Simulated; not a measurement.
# HNO2 (nitrous acid) at BLYP/STO-3G

What is the vertical ionisation energy of HNO2 (nitrous acid) at BLYP/STO-3G? 

The calculation is run with an electronic-structure code.

61 further runs of the same task are left out: 1 that didn't finish, 60 set aside as unsound or not needed.

**Experimental background.**

Nitrous acid has planar trans and cis conformers, which need separate calculations. For the ideal gas at 0 K, a reference work gives formation enthalpies from the elements of $-17.37 \pm 0.32$ kcal/mol (trans) and $-16.85 \pm 0.32$ kcal/mol (cis) [1]. Another compilation gives $-78.66$ and $-76.57$ kJ/mol, respectively, for the gas [2]; these fit room temperature rather than 0 K, since the thermal shift makes the formation enthalpy more negative by roughly 6 kJ/mol. Both place trans lower, by $0.52$ kcal/mol [1] and $2.09$ kJ/mol [2]. Zero-point energy makes the 0 K formation enthalpies less negative than static reaction energies, by roughly 5 kcal/mol. The total dipole moment of the gas-phase cis conformer is compiled as $1.423$ D [4].

Infrared spectra were taken at 11 K in solid argon, on material sublimed from electron-irradiated ice and redeposited with the argon; both conformers were identified by comparison with literature band positions [3]. The trans lines include the O–H stretch at $3568.4$ cm$^{-1}$, the N=O stretch at $1688.1$ cm$^{-1}$ and, as the lower member of a close pair, the N–O–H bend at $1263.8$ cm$^{-1}$ [3]. For cis, the N=O stretch lies at $1632.8$ cm$^{-1}$ and the N–O stretch at $850.2$ cm$^{-1}$ [3]. These are anharmonic fundamentals of a molecule held in a matrix. A harmonic calculation should place the O–H stretch higher, by roughly 200 cm$^{-1}$, mostly through anharmonicity, with a smaller contribution from the lowering of this mode by argon.

Sources

[1] a printed reference work, on enthalpies of formation of small gas molecules
[2] a printed reference work, on thermochemical data and chemical exergy of inorganic compounds
[3] "VIZSLA -- Versatile Ice Zigzag Sublimation Setup for Laboratory Astrochemistry" (2021, arXiv:2107.00445)
[4] a printed reference work, on electric dipole moments of small molecules

This is context; the session makes no direct comparison.

## Step 1: Starting point

HNO2 has 4 atoms, charge 0, and is taken as a singlet. SMILES: `O=NO`. The coordinates come from a PBE0-D4/def2-TZVP relaxation.

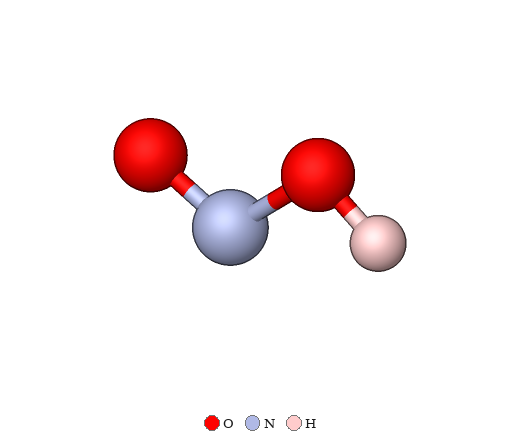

Viewed from a chosen angle; oxygen red, nitrogen light blue, hydrogen pink.

## Step 2: The energy at BLYP/STO-3G

in.yaml reads:

```yaml
crystal:
  periodic: [false, false, false]
  atoms:
    - symbol: O
      position_ang: [0.413650, 0.047230, 1.437260]
    - symbol: "N"
      position_ang: [0.320150, -0.419400, 0.377370]
    - symbol: O
      position_ang: [-0.362650, 0.434660, -0.492650]
    - symbol: H
      position_ang: [-0.371140, -0.062490, -1.321980]
basis:
  gaussian:
    orbitals: STO-3G
hamiltonian:
  xc: {name: BLYP}
accuracy: high
```

On the command line:

```console
$ dft run in.yaml --threads 1 --pin off --max-ram 3480MiB --events-out events.jsonl --progress --plain --runs-dir runs
```

What it wrote:

```text
Warning: RAYON_NUM_THREADS=1 ignored (pool sized by the plan → 1); use --threads N
Functional definition: BLYP
  name "BLYP"
  parameter beta = 0.0042
  parameter a = 0.04918
  parameter b = 0.132
  parameter c = 0.2533
  parameter d = 0.349
  exchange = b88_x(beta = beta)
  correlation = lyp_c(a = a, b = b, c = c, d = d)
275 factors; integrals over basis functions are off by at most 2.3e-8 eV
mean field evaluation 1: about -5518.1362 eV, gradient 1.7e1 eV
mean field evaluation 2: about -5514.9759 eV, gradient 4.1e1 eV
mean field evaluation 4: about -5518.9466 eV, gradient 4.0e0 eV
mean field evaluation 8: about -5518.9542 eV, gradient 1.0e-1 eV
mean field evaluation 16: about -5518.9543 eV, gradient 8.1e-7 eV
mean field -5518.95426536 eV, -202.8178283703 hartree, gradient 9.7e-8 eV, S^2 0.000000; 0 other end points of the search recorded, 0 dependent functions left out
reference -5518.95429209 eV, -202.8178293526 hartree; 12, 12 occupied and 4, 4 virtual orbitals, 275 factors
Total energy: -5518.95429209 eV, -202.8178293526 hartree
```

Run time: 0.44 s. Hardware: 1 thread of Intel Xeon 6975P-C (Granite Rapids), shared host.

## Step 3: The doublet cation, same level

input.yaml reads:

```yaml
crystal:
  periodic: [false, false, false]
  atoms:
    - symbol: O
      position_ang: [0.413650, 0.047230, 1.437260]
    - symbol: N
      position_ang: [0.320150, -0.419400, 0.377370]
    - symbol: O
      position_ang: [-0.362650, 0.434660, -0.492650]
    - symbol: H
      position_ang: [-0.371140, -0.062490, -1.321980]
basis:
  gaussian:
    orbitals: STO-3G
total_charge: 1
magnetization:
  spin_polarized: true
  initial_magnetization: 1
hamiltonian:
  xc: {name: BLYP}
accuracy: high
```

On the command line:

```console
$ dft run input.yaml --threads 1 --pin off --max-ram 3480MiB --events-out events.jsonl --progress --plain --runs-dir runs
```

What it wrote:

```text
Warning: RAYON_NUM_THREADS=1 ignored (pool sized by the plan → 1); use --threads N
Functional definition: BLYP
  name "BLYP"
  parameter beta = 0.0042
  parameter a = 0.04918
  parameter b = 0.132
  parameter c = 0.2533
  parameter d = 0.349
  exchange = b88_x(beta = beta)
  correlation = lyp_c(a = a, b = b, c = c, d = d)
275 factors; integrals over basis functions are off by at most 2.3e-8 eV
mean field evaluation 1: about -5509.4882 eV, gradient 1.6e1 eV
mean field evaluation 2: about -5479.0512 eV, gradient 7.6e1 eV
mean field evaluation 4: about -5510.8334 eV, gradient 4.2e0 eV
mean field evaluation 8: about -5510.8744 eV, gradient 5.2e-2 eV
mean field evaluation 16: about -5510.8744 eV, gradient 3.3e-6 eV
mean field -5510.87442192 eV, -202.5208996008 hartree, gradient 5.3e-9 eV, S^2 0.752590; 0 other end points of the search recorded, 0 dependent functions left out
reference -5510.87444869 eV, -202.5209005846 hartree; 12, 11 occupied and 4, 5 virtual orbitals, 275 factors
Total energy: -5510.87444869 eV, -202.5209005846 hartree
```

Wall time 0.73 s (1 thread of Intel Xeon 6975P-C (Granite Rapids), shared host); peak memory 0.12 GiB.

## Step 4: Results

Level: BLYP/STO-3G.

```
                                          quantity          value
                        singlet HNO2: total energy  -202.81783 Eh
                      doublet cation: total energy  -202.52090 Eh
                              doublet cation: ⟨S²⟩          0.753
vertical ionisation energy (to the doublet cation)       8.080 eV
```

The vertical ionisation energy comes to 8.08 eV (780 kJ/mol). In a minimal basis such a difference can be off by several eV, whatever the method.
